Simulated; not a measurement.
**C2H3F: energies up the ladder**

Aim: energies up the ladder, for C2H3F, with the cost of each level.

Program: an electronic-structure code. Level of theory: the levels named in each step. These are calculated values, not measurements.

**Measured values to compare with.**

From a printed reference work, monograph, for the gas of C2H3F: rotational constant 10636.9 MHz.

From NIST CCCBDB Release 22 (SRD 101), experimental dipoles, for the gas of C2H3F: dipole moment 1.43 D.

The runs below are set against these values where they give the same quantity.

**1. The starting structure**

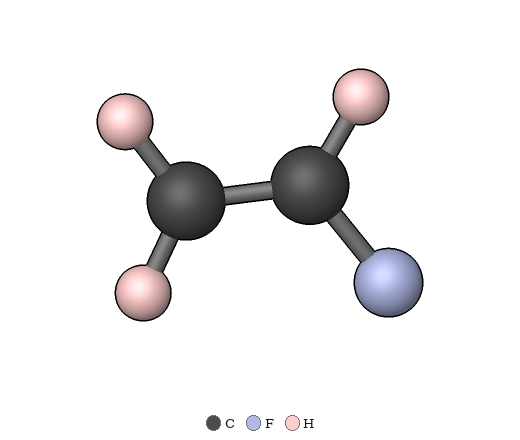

Start, viewed from a chosen angle; carbon dark grey, fluorine light blue, hydrogen pink.

Structure file:

```xyz
6

C    -1.2568    0.2306   -0.0575
C     0.0378    0.4584   -0.0721
F     0.9343   -0.5252    0.0988
H    -1.6503   -0.7591    0.0925
H    -1.9553    1.0332   -0.1967
H     0.5207    1.4144   -0.2152
```

**2. A rough first relaxation, PBE-D4/def2-SVP**

This run stands in another session on the same molecule. It ended at:

```xyz
6

C    -1.2679    0.2237   -0.0567
C     0.0504    0.4477   -0.0701
F     0.9565   -0.5284    0.0998
H    -1.6707   -0.7880    0.0968
H    -1.9613    1.0632   -0.2014
H     0.5234    1.4343   -0.2184
```

**3. Relaxation, PBE0-D4/def2-TZVPP**

This run stands in another session on the same molecule. It ended at:

```xyz
6

C    -1.2580    0.2239   -0.0566
C     0.0385    0.4524   -0.0710
F     0.9379   -0.5210    0.0983
H    -1.6561   -0.7703    0.0942
H    -1.9401    1.0494   -0.1988
H     0.5082    1.4181   -0.2161
```

**4. Frequencies, PBE0-D4/def2-TZVPP**

Contents of input.yaml:

```yaml
crystal:
  periodic: [false, false, false]
  atoms:
    - { symbol: C, position_ang: [-1.25797781, 0.22392838, -0.05660428] }
    - { symbol: C, position_ang: [0.03848944, 0.4523675, -0.07101819] }
    - { symbol: F, position_ang: [0.93789639, -0.52102627, 0.09829828] }
    - { symbol: H, position_ang: [-1.65611107, -0.77029491, 0.09420586] }
    - { symbol: H, position_ang: [-1.94014276, 1.04941376, -0.19882457] }
    - { symbol: H, position_ang: [0.50821581, 1.41805154, -0.2161071] }
basis:
  gaussian: { orbitals: def2-TZVPP }
hamiltonian:
  xc: pbe0
  dispersion: d4
phonons: {}
```

On the command line:

```
dft run input.yaml --threads 4 --pin off --max-ram 10240MiB --backend cpu --events-out ev --progress --plain --runs-dir out
```

Output (excerpt; [...] marks lines left out):

```text
Warning: RAYON_NUM_THREADS=4 ignored (pool sized by the plan → 4); use --threads N
[...]
Functional definition: PBE0
[...]
693 factors; their error is unknown
[...]
mean field -4835.65043145 eV, -177.7068756341 hartree, gradient 5.3e-5 eV, S^2 0.000000; 0 other end points of the search recorded, 0 dependent functions left out
[...]
reference -4835.65045242 eV, -177.7068764048 hartree; 12, 12 occupied and 123, 123 virtual orbitals, 693 factors
[...]
693 factors; their error is unknown
mean field -4835.65015527 eV, -177.7068654846 hartree, gradient 3.1e-6 eV, S^2 0.000000; 0 other end points of the search recorded, 0 dependent functions left out
[...]
reference -4835.65017624 eV, -177.7068662555 hartree; 12, 12 occupied and 123, 123 virtual orbitals, 693 factors
[...]
693 factors; their error is unknown
mean field -4835.65017026 eV, -177.7068660356 hartree, gradient 3.1e-6 eV, S^2 0.000000; 0 other end points of the search recorded, 0 dependent functions left out
[...]
reference -4835.65019122 eV, -177.7068668061 hartree; 12, 12 occupied and 123, 123 virtual orbitals, 693 factors
[...]
693 factors; their error is unknown
[...]
mean field -4835.65023223 eV, -177.7068683131 hartree, gradient 3.1e-6 eV, S^2 0.000000; 0 other end points of the search recorded, 0 dependent functions left out
[...]
reference -4835.65025321 eV, -177.7068690841 hartree; 12, 12 occupied and 123, 123 virtual orbitals, 693 factors
[...]
693 factors; their error is unknown
[...]
mean field -4835.65034034 eV, -177.7068722861 hartree, gradient 3.1e-6 eV, S^2 0.000000; 0 other end points of the search recorded, 0 dependent functions left out
[...]
reference -4835.65036131 eV, -177.7068730566 hartree; 12, 12 occupied and 123, 123 virtual orbitals, 693 factors
[...]
693 factors; their error is unknown
[...]
mean field -4835.65042242 eV, -177.7068753022 hartree, gradient 3.1e-6 eV, S^2 0.000000; 0 other end points of the search recorded, 0 dependent functions left out
[...]
reference -4835.65044339 eV, -177.7068760729 hartree; 12, 12 occupied and 123, 123 virtual orbitals, 693 factors
[...]
693 factors; their error is unknown
mean field -4835.65042220 eV, -177.7068752944 hartree, gradient 3.1e-6 eV, S^2 0.000000; 0 other end points of the search recorded, 0 dependent functions left out
[...]
reference -4835.65044318 eV, -177.7068760651 hartree; 12, 12 occupied and 123, 123 virtual orbitals, 693 factors
Total energy: -4835.69867799 eV, -177.7086486618 hartree
Atom 0 at    -1.257978     0.223928    -0.056604 Å, force    -0.000368     0.000247    -0.000050 eV/Å
Atom 1 at     0.038489     0.452367    -0.071018 Å, force    -0.000065    -0.000383     0.000112 eV/Å
Atom 2 at     0.937896    -0.521026     0.098298 Å, force    -0.000080     0.000219    -0.000071 eV/Å
Atom 3 at    -1.656111    -0.770295     0.094206 Å, force     0.000089    -0.000063     0.000026 eV/Å
Atom 4 at    -1.940143     1.049414    -0.198825 Å, force     0.000229    -0.000164     0.000004 eV/Å
Atom 5 at     0.508216     1.418052    -0.216107 Å, force     0.000193     0.000145    -0.000022 eV/Å
Dipole moment:    -0.168679     0.216020    -0.037054 e Å
Vibrations: 487.61 737.63 893.92 948.51 975.00 1190.42 1334.65 1410.86 1731.91 3184.34 3213.55 3286.46 cm⁻¹, zero-point energy 1.202327 eV
```

Run time: 12 s. Hardware: 4 threads of Intel Xeon 6975P-C (Granite Rapids), shared host; peak memory 0.21 GiB.

Harmonic frequencies (cm⁻¹; negative: imaginary): 488, 738, 894, 949, 975, 1190, 1335, 1411, 1732, 3184, 3214, 3286.

**5. Single point, PBE-D4/def2-TZVPP**

Changes to input.yaml since step 4:

```diff
@@ -12,4 +12,3 @@
 hamiltonian:
-  xc: pbe0
+  xc: pbe
   dispersion: d4
-phonons: {}
```

On the command line:

```
dft run input.yaml --threads 4 --pin off --max-ram 10240MiB --backend cpu --events-out ev --progress --plain --runs-dir out
```

Output:

```text
Warning: RAYON_NUM_THREADS=4 ignored (pool sized by the plan → 4); use --threads N
Engine: dft, x86_64-unknown-linux-gnu
Functional definition: PBE
  parameter kappa = 0.804
  parameter beta = 0.06672455060314922
  exchange = pbe_x(kappa = kappa, mu = beta*pi^2/3)
  correlation = pbe_c(beta = beta)
693 factors; their error is unknown
mean field evaluation 1: about -4828.1129 eV, gradient 5.7e1 eV
mean field evaluation 2: about -4819.0555 eV, gradient 7.5e1 eV
mean field evaluation 4: about -4835.3519 eV, gradient 8.1e0 eV
mean field evaluation 8: about -4835.4814 eV, gradient 1.8e-1 eV
mean field evaluation 16: about -4835.4653 eV, gradient 3.1e-5 eV
mean field -4835.46528140 eV, -177.7000714955 hartree, gradient 3.1e-5 eV, S^2 0.000000; 0 other end points of the search recorded, 0 dependent functions left out
reference -4835.46531027 eV, -177.7000725562 hartree; 12, 12 occupied and 123, 123 virtual orbitals, 693 factors
Total energy: -4835.52443944 eV, -177.7022455131 hartree
```

Wall time 0.31 s (4 threads of Intel Xeon 6975P-C (Granite Rapids), shared host); peak memory 0.13 GiB.

**6. Single point, r2SCAN-D4/def2-TZVPP**

Changes to input.yaml since step 5:

```diff
@@ -12,3 +12,3 @@
 hamiltonian:
-  xc: pbe
+  xc: r2scan
   dispersion: d4
```

On the command line:

```
dft run input.yaml --threads 4 --pin off --max-ram 10240MiB --backend cpu --events-out ev --progress --plain --runs-dir out
```

Output:

```text
Warning: RAYON_NUM_THREADS=4 ignored (pool sized by the plan → 4); use --threads N
[... 1 set-up line as earlier in the session ...]
Functional definition: r2SCAN
  parameter k0 = 0.174
  parameter k1 = 0.065
  parameter a1 = 4.9479
  exchange = r2scan_x(k0 = k0, k1 = k1, a1 = a1)
  correlation = r2scan_c
693 factors; their error is unknown
mean field evaluation 1: about -4832.6736 eV, gradient 5.1e1 eV
mean field evaluation 2: about -4828.7003 eV, gradient 5.9e1 eV
mean field evaluation 4: about -4838.4117 eV, gradient 4.3e0 eV
mean field evaluation 8: about -4838.4503 eV, gradient 9.0e-2 eV
mean field evaluation 16: about -4838.4329 eV, gradient 3.6e-5 eV
mean field -4838.43293621 eV, -177.8091307982 hartree, gradient 3.6e-5 eV, S^2 0.000000; 0 other end points of the search recorded, 0 dependent functions left out
reference -4838.43294437 eV, -177.8091310981 hartree; 12, 12 occupied and 123, 123 virtual orbitals, 693 factors
Total energy: -4838.44684582 eV, -177.8096419667 hartree
```

Wall time 0.56 s (4 threads of Intel Xeon 6975P-C (Granite Rapids), shared host); peak memory 0.15 GiB.

**7. Single point, B3LYP-D4/def2-TZVPP**

Changes to input.yaml since step 6:

```diff
@@ -12,3 +12,3 @@
 hamiltonian:
-  xc: r2scan
+  xc: { name: B3LYP }
   dispersion: d4
```

On the command line:

```
dft run input.yaml --threads 4 --pin off --max-ram 10240MiB --backend cpu --events-out ev --progress --plain --runs-dir out
```

Output:

```text
Warning: RAYON_NUM_THREADS=4 ignored (pool sized by the plan → 4); use --threads N
[... 1 set-up line as earlier in the session ...]
Functional definition: B3LYP
  parameter a0 = 0.2
  parameter ax = 0.72
  parameter ac = 0.81
  exchange = (1 - a0 - ax)*slater_x + ax*b88_x + a0*exact_x
  correlation = (1 - ac)*vwn_rpa_c + ac*lyp_c
693 factors; their error is unknown
mean field evaluation 1: about -4835.9014 eV, gradient 4.9e1 eV
mean field evaluation 2: about -4833.8936 eV, gradient 5.2e1 eV
mean field evaluation 4: about -4841.0659 eV, gradient 3.8e0 eV
mean field evaluation 8: about -4841.0899 eV, gradient 5.0e-2 eV
mean field evaluation 16: about -4841.0943 eV, gradient 1.5e-5 eV
mean field -4841.09434160 eV, -177.9069356421 hartree, gradient 1.5e-5 eV, S^2 0.000000; 0 other end points of the search recorded, 0 dependent functions left out
reference -4841.09453411 eV, -177.9069427169 hartree; 12, 12 occupied and 123, 123 virtual orbitals, 693 factors
Total energy: -4841.18959503 eV, -177.9104361411 hartree
```

It took 0.4 s on 4 threads of Intel Xeon 6975P-C (Granite Rapids), shared host; peak memory 0.18 GiB.

**8. Single point, wB97M-V/def2-TZVPP**

Changes to input.yaml since step 7:

```diff
@@ -12,3 +12,2 @@
 hamiltonian:
-  xc: { name: B3LYP }
-  dispersion: d4
+  xc: { name: wB97M-V }
```

On the command line:

```
dft run input.yaml --threads 4 --pin off --max-ram 10240MiB --backend cpu --events-out ev --progress --plain --runs-dir out
```

Output (excerpt; [...] marks lines left out):

```text
Warning: RAYON_NUM_THREADS=4 ignored (pool sized by the plan → 4); use --threads N
[...]
Functional definition: wB97M-V
[...]
  gx(w, u) = 1 - cx + cx01*u + cx10*w
  gss(w, u) = css00 + css04*u^4 + css10*w + css20*w^2 + css43*w^4*u^3
  gos(w, u) = cos00 + cos10*w + (cos20 + cos21*u)*w^2 + (cos60 + cos61*u)*w^6
[...]
      + integral(e_c_pw_mod_opposite_spin*gos(b97_w_opposite, b97_u_opposite)) + vv10(b, c)
693 factors; their error is unknown
168 factors; integrals over basis functions are off by at most 1.1e-5 eV
[...]
mean field -4839.16428161 eV, -177.8360072458 hartree, gradient 2.4e-5 eV, S^2 0.000000; 0 other end points of the search recorded, 0 dependent functions left out
reference -4839.16431542 eV, -177.8360084882 hartree; 12, 12 occupied and 123, 123 virtual orbitals, 693 factors
Total energy: -4839.16431542 eV, -177.8360084882 hartree
```

Wall time 0.94 s (4 threads of Intel Xeon 6975P-C (Granite Rapids), shared host); peak memory 0.25 GiB.

**9. Single point, B2PLYP/def2-TZVPP**

Changes to input.yaml since step 8:

```diff
@@ -12,2 +12,2 @@
 hamiltonian:
-  xc: { name: wB97M-V }
+  xc: { name: B2PLYP }
```

On the command line:

```
dft run input.yaml --threads 4 --pin off --max-ram 10240MiB --backend cpu --events-out ev --progress --plain --runs-dir out
```

Output (excerpt; [...] marks lines left out):

```text
Warning: RAYON_NUM_THREADS=4 ignored (pool sized by the plan → 4); use --threads N
[...]
Functional definition: B2PLYP
[...]
826 factors; integrals over basis functions are off by at most 9.4e-4 eV
[...]
mean field -4832.46055291 eV, -177.5896497599 hartree, gradient 4.5e-6 eV, S^2 0.000000; 0 other end points of the search recorded, 0 dependent functions left out
3 core orbitals not correlated: weight in the atoms' cores, before any rotation towards them, 1.000 or more for the frozen orbitals, at most 0.000 for the correlated occupied ones
reference -4832.46067337 eV, -177.5896541868 hartree; 9, 9 occupied and 123, 123 virtual orbitals, 826 factors
second order -18.71953640 eV of doubles, -0.00000000 eV of singles
Total energy: -4837.51494819 eV, -177.7753953607 hartree
```

It took 0.6 s on 4 threads of Intel Xeon 6975P-C (Granite Rapids), shared host; peak memory 0.2 GiB.

**10. Single point, LDA/def2-TZVPP**

Changes to input.yaml since step 9:

```diff
@@ -12,2 +12,2 @@
 hamiltonian:
-  xc: { name: B2PLYP }
+  xc: lda
```

On the command line:

```
dft run input.yaml --threads 4 --pin off --max-ram 10240MiB --backend cpu --events-out ev --progress --plain --runs-dir out
```

Output:

```text
Warning: RAYON_NUM_THREADS=4 ignored (pool sized by the plan → 4); use --threads N
[... 1 set-up line as earlier in the session ...]
Functional definition: SPW92
  exchange = slater_x
  correlation = pw_c
693 factors; their error is unknown
mean field evaluation 1: about -4795.6436 eV, gradient 5.9e1 eV
mean field evaluation 2: about -4785.3372 eV, gradient 8.0e1 eV
mean field evaluation 4: about -4803.4361 eV, gradient 9.0e0 eV
mean field evaluation 8: about -4803.5971 eV, gradient 1.8e-1 eV
mean field evaluation 16: about -4803.5818 eV, gradient 2.7e-5 eV
mean field -4803.58176189 eV, -176.5283737647 hartree, gradient 2.7e-5 eV, S^2 0.000000; 0 other end points of the search recorded, 0 dependent functions left out
reference -4803.58178834 eV, -176.5283747369 hartree; 12, 12 occupied and 123, 123 virtual orbitals, 693 factors
Total energy: -4803.58178834 eV, -176.5283747369 hartree
```

Wall time 0.23 s (4 threads of Intel Xeon 6975P-C (Granite Rapids), shared host); peak memory 0.13 GiB.

**11. Single point, PBE0-D4/def2-SVP**

Changes to input.yaml since step 10:

```diff
@@ -10,4 +10,5 @@
 basis:
-  gaussian: { orbitals: def2-TZVPP }
+  gaussian: { orbitals: def2-SVP }
 hamiltonian:
-  xc: lda
+  xc: pbe0
+  dispersion: d4
```

On the command line:

```
dft run input.yaml --threads 4 --pin off --max-ram 10240MiB --backend cpu --events-out ev --progress --plain --runs-dir out
```

Output:

```text
Warning: RAYON_NUM_THREADS=4 ignored (pool sized by the plan → 4); use --threads N
[... 2 set-up lines as earlier in the session ...]
  parameter a = 0.25
[... 2 set-up lines as earlier in the session ...]
  exchange = (1 - a)*pbe_x(kappa = kappa, mu = beta*pi^2/3) + a*exact_x
[... 1 set-up line as earlier in the session ...]
638 factors; their error is unknown
mean field evaluation 1: about -4826.8373 eV, gradient 3.6e1 eV
mean field evaluation 2: about -4826.1923 eV, gradient 3.8e1 eV
mean field evaluation 4: about -4829.9160 eV, gradient 1.2e0 eV
mean field evaluation 8: about -4829.9152 eV, gradient 1.7e-2 eV
mean field -4829.91115649 eV, -177.4959611696 hartree, gradient 4.0e-5 eV, S^2 0.000000; 0 other end points of the search recorded, 0 dependent functions left out
reference -4829.91117324 eV, -177.4959617854 hartree; 12, 12 occupied and 45, 45 virtual orbitals, 638 factors
Total energy: -4829.95939881 eV, -177.4977340423 hartree
```

Run time: 0.17 s. Hardware: 4 threads of Intel Xeon 6975P-C (Granite Rapids), shared host; peak memory 0.11 GiB.

**12. Single point, PBE-D4/def2-SVP**

Changes to input.yaml since step 11:

```diff
@@ -12,3 +12,3 @@
 hamiltonian:
-  xc: pbe0
+  xc: pbe
   dispersion: d4
```

On the command line:

```
dft run input.yaml --threads 4 --pin off --max-ram 10240MiB --backend cpu --events-out ev --progress --plain --runs-dir out
```

Output (excerpt; [...] marks lines left out):

```text
Warning: RAYON_NUM_THREADS=4 ignored (pool sized by the plan → 4); use --threads N
[... 6 set-up lines as earlier in the session ...]
638 factors; their error is unknown
mean field evaluation 1: about -4824.2347 eV, gradient 4.6e1 eV
mean field evaluation 2: about -4817.5213 eV, gradient 6.4e1 eV
mean field evaluation 4: about -4829.6746 eV, gradient 3.4e0 eV
mean field evaluation 8: about -4829.6596 eV, gradient 2.0e-1 eV
mean field -4829.65971170 eV, -177.4867207441 hartree, gradient 7.7e-5 eV, S^2 0.000000; 0 other end points of the search recorded, 0 dependent functions left out
reference -4829.65973259 eV, -177.4867215117 hartree; 12, 12 occupied and 45, 45 virtual orbitals, 638 factors
Total energy: -4829.71886176 eV, -177.4888944687 hartree
```

Wall time 0.16 s (4 threads of Intel Xeon 6975P-C (Granite Rapids), shared host); peak memory 0.096 GiB.

**13. Single point, CCSD(T)/def2-TZVPP**

Changes to input.yaml since step 12:

```diff
@@ -10,5 +10,4 @@
 basis:
-  gaussian: { orbitals: def2-SVP }
-hamiltonian:
-  xc: pbe
-  dispersion: d4
+  gaussian: { orbitals: def2-TZVPP }
+correlation:
+  method: ccsd_t
```

On the command line:

```
dft run input.yaml --threads 4 --pin off --max-ram 10240MiB --backend cpu --events-out ev --progress --plain --runs-dir out
```

Output (excerpt; [...] marks lines left out):

```text
Warning: RAYON_NUM_THREADS=4 ignored (pool sized by the plan → 4); use --threads N
[...]
Functional definition: HF
[...]
826 factors; integrals over basis functions are off by at most 9.4e-4 eV
[...]
mean field -4815.39930845 eV, -176.9626605908 hartree, gradient 1.8e-6 eV, S^2 0.000000; 0 other end points of the search recorded, 0 dependent functions left out
3 core orbitals not correlated: weight in the atoms' cores, before any rotation towards them, 1.000 or more for the frozen orbitals, at most 0.000 for the correlated occupied ones
reference -4815.39930845 eV, -176.9626605908 hartree; 9, 9 occupied and 123, 123 virtual orbitals, 826 factors
second order -15.57017979 eV of doubles, -0.00000000 eV of singles
cycle   1  -15.66991942 eV  change   -1.0e-1 eV  update   8.2e-2
[...]
cycle   9  -16.10928265 eV  change   -2.0e-6 eV  update   1.0e-5
perturbative correction -0.60304627 eV, -0.0221615418 hartree
Total energy: -4832.11163737 eV, -177.5768273505 hartree
```

It took 2.1 s on 4 threads of Intel Xeon 6975P-C (Granite Rapids), shared host; peak memory 0.88 GiB.

**14. Single point, CCSD(T)/def2-QZVPP**

Changes to input.yaml since step 13:

```diff
@@ -10,3 +10,3 @@
 basis:
-  gaussian: { orbitals: def2-TZVPP }
+  gaussian: { orbitals: def2-QZVPP.json }
 correlation:
```

On the command line:

```
dft run input.yaml --threads 4 --pin off --max-ram 10240MiB --backend cpu --events-out ev --progress --plain --runs-dir out
```

Output (excerpt; [...] marks lines left out):

```text
Warning: RAYON_NUM_THREADS=4 ignored (pool sized by the plan → 4); use --threads N
[...]
[... 1 set-up line as earlier in the session ...]
[...]
1580 factors; integrals over basis functions are off by at most 8.7e-4 eV
[...]
mean field -4815.61856457 eV, -176.9707181045 hartree, gradient 1.6e-6 eV, S^2 0.000000; 0 other end points of the search recorded, 0 dependent functions left out
3 core orbitals not correlated: weight in the atoms' cores, before any rotation towards them, 1.000 or more for the frozen orbitals, at most 0.000 for the correlated occupied ones
reference -4815.61856457 eV, -176.9707181045 hartree; 9, 9 occupied and 249, 249 virtual orbitals, 1580 factors
second order -16.80040049 eV of doubles, -0.00000000 eV of singles
cycle   1  -16.71700885 eV  change    8.3e-2 eV  update   8.3e-2
[...]
cycle   9  -17.17207046 eV  change   -2.4e-6 eV  update   9.8e-6
perturbative correction -0.68303971 eV, -0.0251012462 hartree
Total energy: -4833.47367474 eV, -177.6268813006 hartree
```

Wall time 23 s (4 threads of Intel Xeon 6975P-C (Granite Rapids), shared host); peak memory 7.1 GiB.

**15. Extrapolation to the basis-set limit**

CCSD(T)/CBS estimate, frozen core: CCSD(T) correlation extrapolated, from def2-TZVPP and def2-QZVPP: mean field -4815.6488 eV, total -4834.3504 eV. The exponents are 7.88 (mean field) and 2.97 (correlation).

**16. The cation of multiplicity 2 at the same geometry, PBE0-D4/def2-TZVPP**

Changes to input.yaml since step 14:

```diff
@@ -9,5 +9,10 @@
     - { symbol: H, position_ang: [0.50821581, 1.41805154, -0.2161071] }
+magnetization:
+  spin_polarized: true
+  initial_magnetization: 1
+total_charge: 1
 basis:
-  gaussian: { orbitals: def2-QZVPP.json }
-correlation:
-  method: ccsd_t
+  gaussian: { orbitals: def2-TZVPP }
+hamiltonian:
+  xc: pbe0
+  dispersion: d4
```

On the command line:

```
dft run input.yaml --threads 4 --pin off --max-ram 10240MiB --backend cpu --events-out ev --progress --plain --runs-dir out
```

Output (excerpt; [...] marks lines left out):

```text
Warning: RAYON_NUM_THREADS=4 ignored (pool sized by the plan → 4); use --threads N
[... 7 set-up lines as earlier in the session ...]
693 factors; their error is unknown
mean field evaluation 1: about -4819.4351 eV, gradient 4.3e1 eV
mean field evaluation 2: about -4814.7271 eV, gradient 6.0e1 eV
mean field evaluation 4: about -4825.2586 eV, gradient 1.3e0 eV
mean field evaluation 8: about -4825.2681 eV, gradient 3.5e-2 eV
mean field -4825.26809778 eV, -177.3253319093 hartree, gradient 7.8e-5 eV, S^2 0.752991; 0 other end points of the search recorded, 0 dependent functions left out
reference -4825.26811942 eV, -177.3253327045 hartree; 12, 11 occupied and 123, 124 virtual orbitals, 693 factors
Total energy: -4825.30467427 eV, -177.3266760705 hartree
```

Wall time 0.54 s (4 threads of Intel Xeon 6975P-C (Granite Rapids), shared host); peak memory 0.22 GiB.

**17. The cation of multiplicity 2 at the same geometry, PBE-D4/def2-TZVPP**

Changes to input.yaml since step 16:

```diff
@@ -16,3 +16,3 @@
 hamiltonian:
-  xc: pbe0
+  xc: pbe
   dispersion: d4
```

On the command line:

```
dft run input.yaml --threads 4 --pin off --max-ram 10240MiB --backend cpu --events-out ev --progress --plain --runs-dir out
```

Output (excerpt; [...] marks lines left out):

```text
Warning: RAYON_NUM_THREADS=4 ignored (pool sized by the plan → 4); use --threads N
[... 6 set-up lines as earlier in the session ...]
693 factors; their error is unknown
mean field evaluation 1: about -4816.7218 eV, gradient 4.9e1 eV
mean field evaluation 2: about -4801.2324 eV, gradient 8.5e1 eV
mean field evaluation 4: about -4825.0810 eV, gradient 2.8e0 eV
mean field evaluation 8: about -4825.1130 eV, gradient 1.5e-1 eV
mean field evaluation 16: about -4825.0924 eV, gradient 1.1e-4 eV
mean field -4825.09237930 eV, -177.3188743741 hartree, gradient 1.4e-5 eV, S^2 0.752008; 0 other end points of the search recorded, 0 dependent functions left out
reference -4825.09240818 eV, -177.3188754356 hartree; 12, 11 occupied and 123, 124 virtual orbitals, 693 factors
Total energy: -4825.13724328 eV, -177.3205230949 hartree
```

It took 0.48 s on 4 threads of Intel Xeon 6975P-C (Granite Rapids), shared host; peak memory 0.15 GiB.

[end of part 1 of 2]
